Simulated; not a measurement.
# C3H4: single points with varied inputs, part 2 of 2

Gaussian basis; the settings change from run to run.

**7. rPW86-PBE/aug-cc-pVDZ**

Contents of in.yaml:

```yaml
crystal:
  periodic: [false, false, false]
  atoms:
    - {symbol: C, position_ang: [-0.743404, -0.258001, -0.383048]}
    - {symbol: C, position_ang: [0.223607, 0.549093, -0.647398]}
    - {symbol: C, position_ang: [0.350067, -0.206998, 0.639851]}
    - {symbol: H, position_ang: [-1.686474, -0.700493, -0.654018]}
    - {symbol: H, position_ang: [0.678838, 1.273567, -1.300467]}
    - {symbol: H, position_ang: [0.179644, 0.307208, 1.586304]}
    - {symbol: H, position_ang: [1.059020, -1.032376, 0.713074]}
basis:
  gaussian: {orbitals: aug-cc-pVDZ}
hamiltonian: {xc: {name: rPW86-PBE}}
output: {forces: true}
```

The run is started by

```
> dft run in.yaml --threads 2 --pin off --events-out ev --progress --plain --max-ram 4352MiB
```

The program printed:

```text
Functional definition: rPW86-PBE
  name "rPW86-PBE"
  cite "Murray, Lee & Langreth, J. Chem. Theory Comput. 5, 2754 (2009) doi:10.1021/ct900365q"
  cite "Perdew, Burke & Ernzerhof, Phys. Rev. Lett. 77, 3865 (1996) doi:10.1103/PhysRevLett.77.3865"
  parent pbe
  exchange = rpw86_x
  correlation = pbe_c
946 factors; their error is unknown
mean field evaluation 1: about -3169.9774 eV, gradient 6.4e1 eV
mean field evaluation 2: about -3147.5159 eV, gradient 1.1e2 eV
mean field evaluation 4: about -3181.0686 eV, gradient 1.7e0 eV
mean field evaluation 8: about -3181.0780 eV, gradient 2.9e-2 eV
mean field evaluation 16: about -3181.0399 eV, gradient 6.1e-5 eV
mean field -3181.03989779 eV, -116.9010600573 hartree, gradient 6.1e-5 eV, S^2 0.000000; 0 other end points of the search recorded, 0 dependent functions left out
the calculation of the forces begins
reference -3181.04008572 eV, -116.9010669638 hartree; 11, 11 occupied and 94, 94 virtual orbitals, 946 factors
Total energy: -3181.04008572 eV, -116.9010669638 hartree
Atom 0 at    -0.743404    -0.258001    -0.383048 Å, force    -1.061892    -0.700402     0.004916 eV/Å
Atom 1 at     0.223607     0.549093    -0.647398 Å, force     0.799120     0.852251    -0.502708 eV/Å
Atom 2 at     0.350067    -0.206998     0.639851 Å, force     0.237731    -0.137014     0.449745 eV/Å
Atom 3 at    -1.686474    -0.700493    -0.654018 Å, force    -0.391099    -0.184968    -0.110041 eV/Å
Atom 4 at     0.678838     1.273567    -1.300467 Å, force     0.190568     0.300729    -0.269364 eV/Å
Atom 5 at     0.179644     0.307208     1.586304 Å, force    -0.047173     0.178451     0.372596 eV/Å
Atom 6 at     1.059020    -1.032376     0.713074 Å, force     0.272744    -0.309047     0.054857 eV/Å
Dipole moment:    -0.044930     0.025987    -0.085150 e Å
```

Run time: 3.2 s. Hardware: 2 threads of Arm Neoverse V1, shared host.

Largest force 1.272 eV/Å, dipole 0.48 D.

**8. RPA/pcseg-2**

Options: atoms shaken by 0.08 Å, a point charge of -1.00 e beside it.

Contents of in.yaml:

```yaml
crystal:
  periodic: [false, false, false]
  atoms:
    - {symbol: C, position_ang: [-0.649438, -0.148620, -0.380925]}
    - {symbol: C, position_ang: [0.279761, 0.565789, -0.696405]}
    - {symbol: C, position_ang: [0.296837, -0.328790, 0.611076]}
    - {symbol: H, position_ang: [-1.548217, -0.689222, -0.740967]}
    - {symbol: H, position_ang: [0.685720, 1.217032, -1.518035]}
    - {symbol: H, position_ang: [0.140709, 0.437514, 1.511929]}
    - {symbol: H, position_ang: [1.095470, -1.151623, 0.552371]}
basis:
  gaussian: {orbitals: pcseg-2, point_charges: [{charge: -1.00, position_ang: [4.463, -0.422, -0.174]}]}
hamiltonian: {xc: {name: HF}}
correlation: {method: rpa}
```

The command is unchanged.

The program printed:

```text
Functional definition: HF
  name "HF"
  cite "Fock, Z. Phys. 61, 126 (1930) doi:10.1007/BF01340294"
  parent pbe
  exchange = exact_x
  correlation = 0
850 factors; integrals over basis functions are off by at most 8.4e-4 eV
mean field evaluation 1: about -3148.7283 eV, gradient 3.3e1 eV
mean field evaluation 2: about -3148.7456 eV, gradient 3.3e1 eV
mean field evaluation 4: about -3151.4946 eV, gradient 3.0e0 eV
mean field evaluation 8: about -3151.5224 eV, gradient 1.7e-4 eV
mean field -3151.52241340 eV, -115.8163125140 hartree, gradient 5.7e-6 eV, S^2 0.000000; 0 other end points of the search recorded, 0 dependent functions left out
3 core orbitals not correlated: weight in the atoms' cores, before any rotation towards them, 1.000 or more for the frozen orbitals, at most 0.000 for the correlated occupied ones
reference -3151.52241340 eV, -115.8163125140 hartree; 8, 8 occupied and 135, 135 virtual orbitals, 850 factors
Total energy: -3167.13669247 eV, -116.3901266857 hartree
```

Wall time 1.1 s (2 threads of Arm Neoverse V1, shared host).

**9. CAM-B3LYP/x2c-TZVPPall**

This run has atoms shaken by 0.03 Å, density fitting with def2-universal-jkfit, D4 dispersion.

Contents of in.yaml:

```yaml
crystal:
  periodic: [false, false, false]
  atoms:
    - {symbol: C, position_ang: [-0.745829, -0.294767, -0.364553]}
    - {symbol: C, position_ang: [0.216580, 0.466615, -0.662956]}
    - {symbol: C, position_ang: [0.319435, -0.256215, 0.632472]}
    - {symbol: H, position_ang: [-1.713734, -0.693140, -0.669200]}
    - {symbol: H, position_ang: [0.646541, 1.232288, -1.327544]}
    - {symbol: H, position_ang: [0.142046, 0.358330, 1.608014]}
    - {symbol: H, position_ang: [1.054276, -1.102361, 0.752557]}
basis:
  gaussian: {orbitals: x2c-TZVPPall, fitting: {mean_field: def2-universal-jkfit}}
hamiltonian: {xc: {name: CAM-B3LYP}, dispersion: d4}
```

Launched as before.

The program printed:

```text
Functional definition: CAM-B3LYP
  name "CAM-B3LYP"
  cite "Yanai, Tew & Handy, Chem. Phys. Lett. 393, 51 (2004) doi:10.1016/j.cplett.2004.06.011"
  cite "Iikura, Tsuneda, Yanai & Hirao, J. Chem. Phys. 115, 3540 (2001) doi:10.1063/1.1383587"
  cite "Becke, Phys. Rev. A 38, 3098 (1988) doi:10.1103/PhysRevA.38.3098"
  cite "Lee, Yang & Parr, Phys. Rev. B 37, 785 (1988) doi:10.1103/PhysRevB.37.785"
  cite "Vosko, Wilk & Nusair, Can. J. Phys. 58, 1200 (1980) doi:10.1139/p80-159"
  parameter alpha = 0.19
  parameter beta = 0.46
  parameter omega = 0.33/bohr
  parameter ac = 0.81
  # Exact exchange under (alpha + beta erf(omega r))/r, Becke's under what is left of 1/r.
  exchange = (1 - alpha - beta)*b88_x + beta*b88_x_sr(omega) + alpha*exact_x + beta*exact_x_lr(omega)
  correlation = (1 - ac)*vwn5_c + ac*lyp_c
297 factors; integrals over basis functions are off by at most 9.8e-1 eV
297 factors; integrals over basis functions are off by at most 5.3e-6 eV
mean field evaluation 1: about -3168.7028 eV, gradient 4.7e1 eV
mean field evaluation 2: about -3169.2301 eV, gradient 4.4e1 eV
mean field evaluation 4: about -3173.7226 eV, gradient 1.2e0 eV
mean field evaluation 8: about -3173.7271 eV, gradient 2.1e-2 eV
mean field -3173.72710783 eV, -116.6323199834 hartree, gradient 3.1e-5 eV, S^2 0.000000; 0 other end points of the search recorded, 0 dependent functions left out
reference -3173.72721737 eV, -116.6323240088 hartree; 11, 11 occupied and 138, 138 virtual orbitals, 297 factors
Total energy: -3173.79608199 eV, -116.6348547369 hartree
Relativity: scalar
```

Run time: 1.2 s. Hardware: 2 threads of Arm Neoverse V1, shared host.

**10. B97/aug-pcseg-2**

Set apart from the defaults: atoms shaken by 0.15 Å.

Contents of in.yaml:

```yaml
crystal:
  periodic: [false, false, false]
  atoms:
    - {symbol: C, position_ang: [-0.599180, -0.238238, -0.212853]}
    - {symbol: C, position_ang: [0.155395, 0.651416, -0.351824]}
    - {symbol: C, position_ang: [0.361174, -0.145424, 0.616927]}
    - {symbol: H, position_ang: [-1.752944, -0.854602, -0.819290]}
    - {symbol: H, position_ang: [0.776640, 1.320318, -1.442210]}
    - {symbol: H, position_ang: [0.020529, 0.203335, 1.690082]}
    - {symbol: H, position_ang: [1.104390, -1.311376, 0.621751]}
basis:
  gaussian: {orbitals: aug-pcseg-2}
hamiltonian: {xc: {name: B97}}
output: {forces: true}
```

Same command.

The program printed:

```text
Functional definition: B97
  name "B97"
  cite "Becke, J. Chem. Phys. 107, 8554 (1997) doi:10.1063/1.475007"
  parameter cx = 0.1943
  parameter cx0 = 0.8094
  parameter cx1 = 0.5073
  parameter cx2 = 0.7481
  parameter css0 = 0.1737
  parameter css1 = 2.3487
  parameter css2 = -2.4868
  parameter cos0 = 0.9454
  parameter cos1 = 0.7471
  parameter cos2 = -4.5961
  exchange = spin_sum(e_x_unif_s*poly(b97_u_x, cx0, cx1, cx2)) + cx*exact_x
  correlation = spin_sum(e_c_pw_same_spin*poly(b97_u_same, css0, css1, css2))
      + integral(e_c_pw_opposite_spin*poly(b97_u_opposite, cos0, cos1, cos2))
852 factors; their error is unknown
mean field evaluation 1: about -3150.4167 eV, gradient 8.4e1 eV
mean field evaluation 2: about -3104.9522 eV, gradient 1.5e2 eV
mean field evaluation 4: about -3167.1263 eV, gradient 4.0e0 eV
mean field evaluation 8: about -3167.1677 eV, gradient 1.6e-1 eV
mean field evaluation 16: about -3167.1497 eV, gradient 1.5e-4 eV
mean field -3167.14967543 eV, -116.3906038009 hartree, gradient 2.3e-5 eV, S^2 0.000000; 0 other end points of the search recorded, 0 dependent functions left out
the calculation of the forces begins
reference -3167.14971284 eV, -116.3906051757 hartree; 11, 11 occupied and 219, 219 virtual orbitals, 852 factors
Total energy: -3167.14971284 eV, -116.3906051757 hartree
Atom 0 at    -0.599180    -0.238238    -0.212853 Å, force   -18.053378    -8.914208    -8.047464 eV/Å
Atom 1 at     0.155395     0.651416    -0.351824 Å, force     7.506399    15.017477   -14.271983 eV/Å
Atom 2 at     0.361174    -0.145424     0.616927 Å, force     7.990540    -8.516511    16.534696 eV/Å
Atom 3 at    -1.752944    -0.854602    -0.819290 Å, force     4.100092     1.856319     2.329907 eV/Å
Atom 4 at     0.776640     1.320318    -1.442210 Å, force    -2.101961    -1.791149     3.994241 eV/Å
Atom 5 at     0.020529     0.203335     1.690082 Å, force     1.721244    -0.994229    -0.914767 eV/Å
Atom 6 at     1.104390    -1.311376     0.621751 Å, force    -1.162937     3.342301     0.375370 eV/Å
Dipole moment:    -0.169328     0.005491    -0.214521 e Å
```

Wall time 8.5 s (2 threads of Arm Neoverse V1, shared host); peak memory 0.46 GiB.

Largest force 22.035 eV/Å, dipole 1.31 D.

**11. All runs side by side**

```
                 level  charge  multiplicity              geometry  functions  energy (eV)   time
      BHLYP/def2-mTZVP       0             1                shaken         69    -3171.616  0.9 s
      HSE06/def2-TZVPD       1             2               relaxed        147    -3160.743  3.4 s
   PBEsol/ANO-RCC-VTZP      -1             2               relaxed        146    -3156.507  2.6 s
      PBEsol/6-31++G**      -1             2               relaxed         81    -3154.555  6.5 s
    r2SCAN/aug-cc-pVDZ       0             3               relaxed        105    -3167.719  3.3 s
 rPW86-PBE/aug-cc-pVDZ       0             1               relaxed        105    -3181.040  3.2 s
           RPA/pcseg-2       0             1  shaken, point charge        146    -3167.137  1.1 s
CAM-B3LYP/x2c-TZVPPall       0             1                shaken        149    -3173.796  1.2 s
       B97/aug-pcseg-2       0             1                shaken        230    -3167.150  8.5 s
```

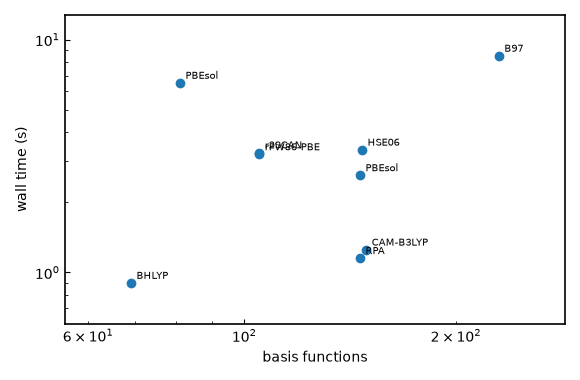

Wall time against the number of basis functions (shared host).

**12. Outcome**

The summary covers parts 1 to 2.

| quantity | value |
| --- | --- |
| runs | 9 |
| quickest | BHLYP/def2-mTZVP, 0.9 s |
| slowest | B97/aug-pcseg-2, 8.5 s |

The runs differ in state or geometry as well as level, so their energies can't be set against each other. B97/aug-pcseg-2 took 9 times as long as BHLYP/def2-mTZVP. The jobs differ in tasks and options as well as level. At the PBE0-D4/def2-TZVP geometry and in the same state, runs without warnings or point charges leave forces up to 1.27 eV/Å (rPW86-PBE/aug-cc-pVDZ), against 22.0 eV/Å where the atoms were moved.
